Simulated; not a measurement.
# H2S: harmonic frequencies at the relaxed geometry from a Python script

Aim: harmonic frequencies at the relaxed geometry, for H2S, run from a script.

All numbers are computed with the Python package of the program. Level of theory: B3LYP/def2-SVP.

### 1 The system

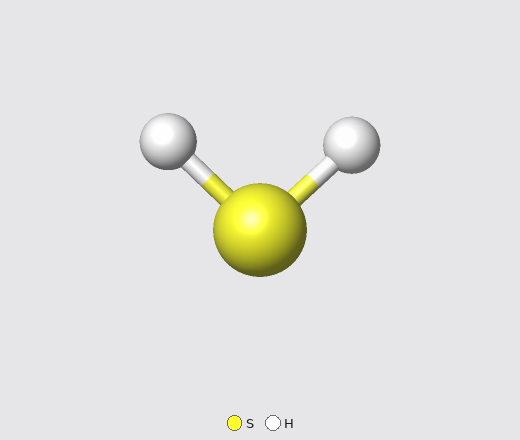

The structure that the script starts from, seen from a chosen angle (sulfur yellow, hydrogen white).

No structure file is read: the coordinates are typed or built in the script.

### 2 The script

Input file freq_h2s.py:

```python
"""Harmonic frequencies of H2S at its relaxed geometry."""

import itertools

import dft as az
from ase import Atoms
from ase.data import atomic_numbers, covalent_radii
import numpy as np


def main() -> None:
    atoms = Atoms(["S", "H", "H"], positions=[
        [-0.0361, 0.6122, 0.0],
        [-0.956, -0.3635, 0.0],
        [0.9921, -0.2487, 0.0],
    ])
    h2s = az.Crystal.molecule_from_ase(atoms)

    calculation = (
        h2s.calculation()
        .basis(gaussian="def2-SVP")
        .functional("b3lyp")
    )
    symbols = [site.symbol for site in h2s.cartesian_sites]
    start = np.array([site.position_ang for site in h2s.cartesian_sites], dtype=float)
    rep = calculation.relax(force_tolerance=0.003).run().report
    end = np.array(rep["positions_ang"])

    # pairs closer than 1.2 times the sum of covalent radii, before or after
    radius = [covalent_radii[atomic_numbers[s]] for s in symbols]
    span = lambda where, i, j: np.linalg.norm(where[i] - where[j])
    bonded = [(i, j) for i, j in itertools.combinations(range(len(symbols)), 2) if min(span(start, i, j), span(end, i, j)) < 1.2 * (radius[i] + radius[j])]
    print("pair        before    after (A)")
    for i, j in bonded:
        print(f"{symbols[i]}{i}-{symbols[j]}{j}".ljust(10), f"{span(start, i, j):8.4f} {span(end, i, j):8.4f}")
    for first, second in list(itertools.combinations(bonded, 2)):
        shared = set(first) & set(second)
        if shared and symbols[(j := shared.pop())] != "H":
            i, k = sorted((set(first) | set(second)) - {j})
            u, v = end[i] - end[j], end[k] - end[j]
            angle = np.degrees(np.arccos(np.clip(u @ v / np.linalg.norm(u) / np.linalg.norm(v), -1, 1)))
            print(f"final angle {symbols[i]}{i}-{symbols[j]}{j}-{symbols[k]}{k}: {angle:.2f} deg")

    # same settings at the minimum
    minimum = az.Crystal.molecule()
    for symbol, place in zip(symbols, end):
        minimum = minimum.atom(symbol, place.tolist())
    vibrating = minimum.calculation()
    vibrating = vibrating.basis(gaussian="def2-SVP")
    vibrating = vibrating.functional("b3lyp").phonons(temperatures=(298.15, 498.15, 100))
    vib = vibrating.run().report["vibrations"]
    sums = vib["harmonic_sums"]
    modes = [m["omega_inv_cm"] for m in sums["modes_at_gamma"] if m["rigid_motion"] == "no"]
    print("frequencies (1/cm):", " ".join(f"{w:.0f}" for w in modes))
    print("imaginary modes:", sum(w < 0 for w in modes), " zero-point energy:", round(sums["zero_point_energy_ev"], 4), "eV")
    print("T (K)   F_vib (eV)   S_vib (meV/K)   C_vib (meV/K)")
    for row in zip(sums["temperatures_k"], sums["vibrational_free_energy_ev"], vib["entropy_ev_per_k"], vib["heat_capacity_ev_per_k"]):
        print(f"{row[0]:6.1f} {row[1]:11.4f} {1000 * row[2]:13.4f} {1000 * row[3]:15.4f}")

    # all hydrogen replaced by deuterium
    heavier = vibrating.phonons(masses={"H": 2.014102}).run().report["vibrations"]["harmonic_sums"]
    print("deuterated (1/cm):", " ".join(f"{m['omega_inv_cm']:.0f}" for m in heavier["modes_at_gamma"] if m["rigid_motion"] == "no"))
    print("zero-point energy falls by", round(sums["zero_point_energy_ev"] - heavier["zero_point_energy_ev"], 4), "eV")


if __name__ == "__main__":
    main()
```

### 3 The input behind the calls

The engine receives this input (first run):

```yaml
crystal:
  periodic: [false, false, false]
  atoms:
    - { symbol: S, position_ang: [-0.0361, 0.6122, 0.0] }
    - { symbol: H, position_ang: [-0.956, -0.3635, 0.0] }
    - { symbol: H, position_ang: [0.9921, -0.2487, 0.0] }
basis:
  gaussian:
    orbitals: def2-SVP
hamiltonian:
  xc: b3lyp
relax:
  f_tol: 0.003
```

### 4 The run

Command:

```
python freq_h2s.py
```

Without the output at hand: what should come out? Wanted: highest frequency; imaginary modes; zero-point energy.

As calculated:

| quantity | value |
| --- | --- |
| runs compared | 3 |
| highest frequency | 2697 cm⁻¹ |
| imaginary modes | 0 |
| zero-point energy | 0.407 eV |

What this shows: The relaxed geometry gives a rotational constant B of 8.8174 cm⁻¹ for the commonest isotopes; measured is 8.991 cm⁻¹ (a printed reference work, data compilation), a miss of -1.9 %. Ground-state constants hold zero-point motion. Run 1: The relaxation took 3 moves; the largest shift is 0.012 Å, of atom 1 (S). All frequencies are real, so the geometry is a minimum. The values are harmonic; measured fundamentals also hold anharmonic shifts, mostly downward for stretches. The frequencies are harmonic and unscaled, in a modest basis. b3lyp holds the VWN-RPA fit, as in Gaussian; the form of ORCA and Turbomole is b3lyp5.

**Sources of the measured values.**

For the gas, Raman spectroscopy puts the symmetric stretch ν₁ at 2602 cm⁻¹ at room temperature, in a natural fluid inclusion that also holds CH₄, CO₂ and N₂ [3]. Infrared absorption of H₂S diluted in SF₆ has its characteristic peak at 2625 cm⁻¹ [2]. The first is assigned to ν₁ but lies roughly 10 cm⁻¹ below the value of the isolated molecule, as expected for a dense gas mixture. The second is a maximum within the rotational structure, not a band origin, and does not separate the symmetric from the antisymmetric stretch.

In ice at 10 K, H₂S formed from SO₂ and H atoms absorbs at 2559 cm⁻¹ [1]. A small band at 1860 cm⁻¹ in the deuterium experiment is assigned to the D–S stretch of solid D₂S [1]. Both belong to molecules with neighbours, which lower the stretching frequency, so the gas values suit a free-molecule calculation better. Harmonic S–H frequencies should be expected roughly 4% above the measured fundamentals.

Photofragment excitation of jet-cooled H₂S in argon gives a single rovibronic line, 0₀₀–1₁₀ (upper–lower), at 71877.7 cm⁻¹, and a feature dominated by 1₁₀–0₀₀ at 71916.5 cm⁻¹ [4]. The rotationless band origin lies between them. These lines test energy differences between specific levels, not a vertical excitation energy.

Sources

[1] "Chemical pathways of SO2 with hydrogen atoms on interstellar ice analogues" (2024, arXiv:2411.09129)
[2] "Electrochemical and Infrared Absorption Spectroscopy Detection of SF6 Decomposition Products" (2017, doi:10.3390/s17112627)
[3] "Phase transitions in natural C-O-H-N-S fluid inclusions - implications for gas mixtures and the behavior of solid H2S at low temperatures" (2021, doi:10.1038/s41467-021-27269-6)
[4] "Rotational and nuclear-spin level dependent photodissociation dynamics of H2S" (2021, doi:10.1038/s41467-021-24782-6)

A printed reference work, data compilation reports, for the gas of H2S: rotational constant 8.991 cm⁻¹.

Run times: 4 timed runs behind this (inputs of 3 atoms) took 0.81 to 2.9 s of wall time each, on one thread of Intel Xeon 6975P-C (Granite Rapids). The hosts were shared with other jobs. The program was a development build.
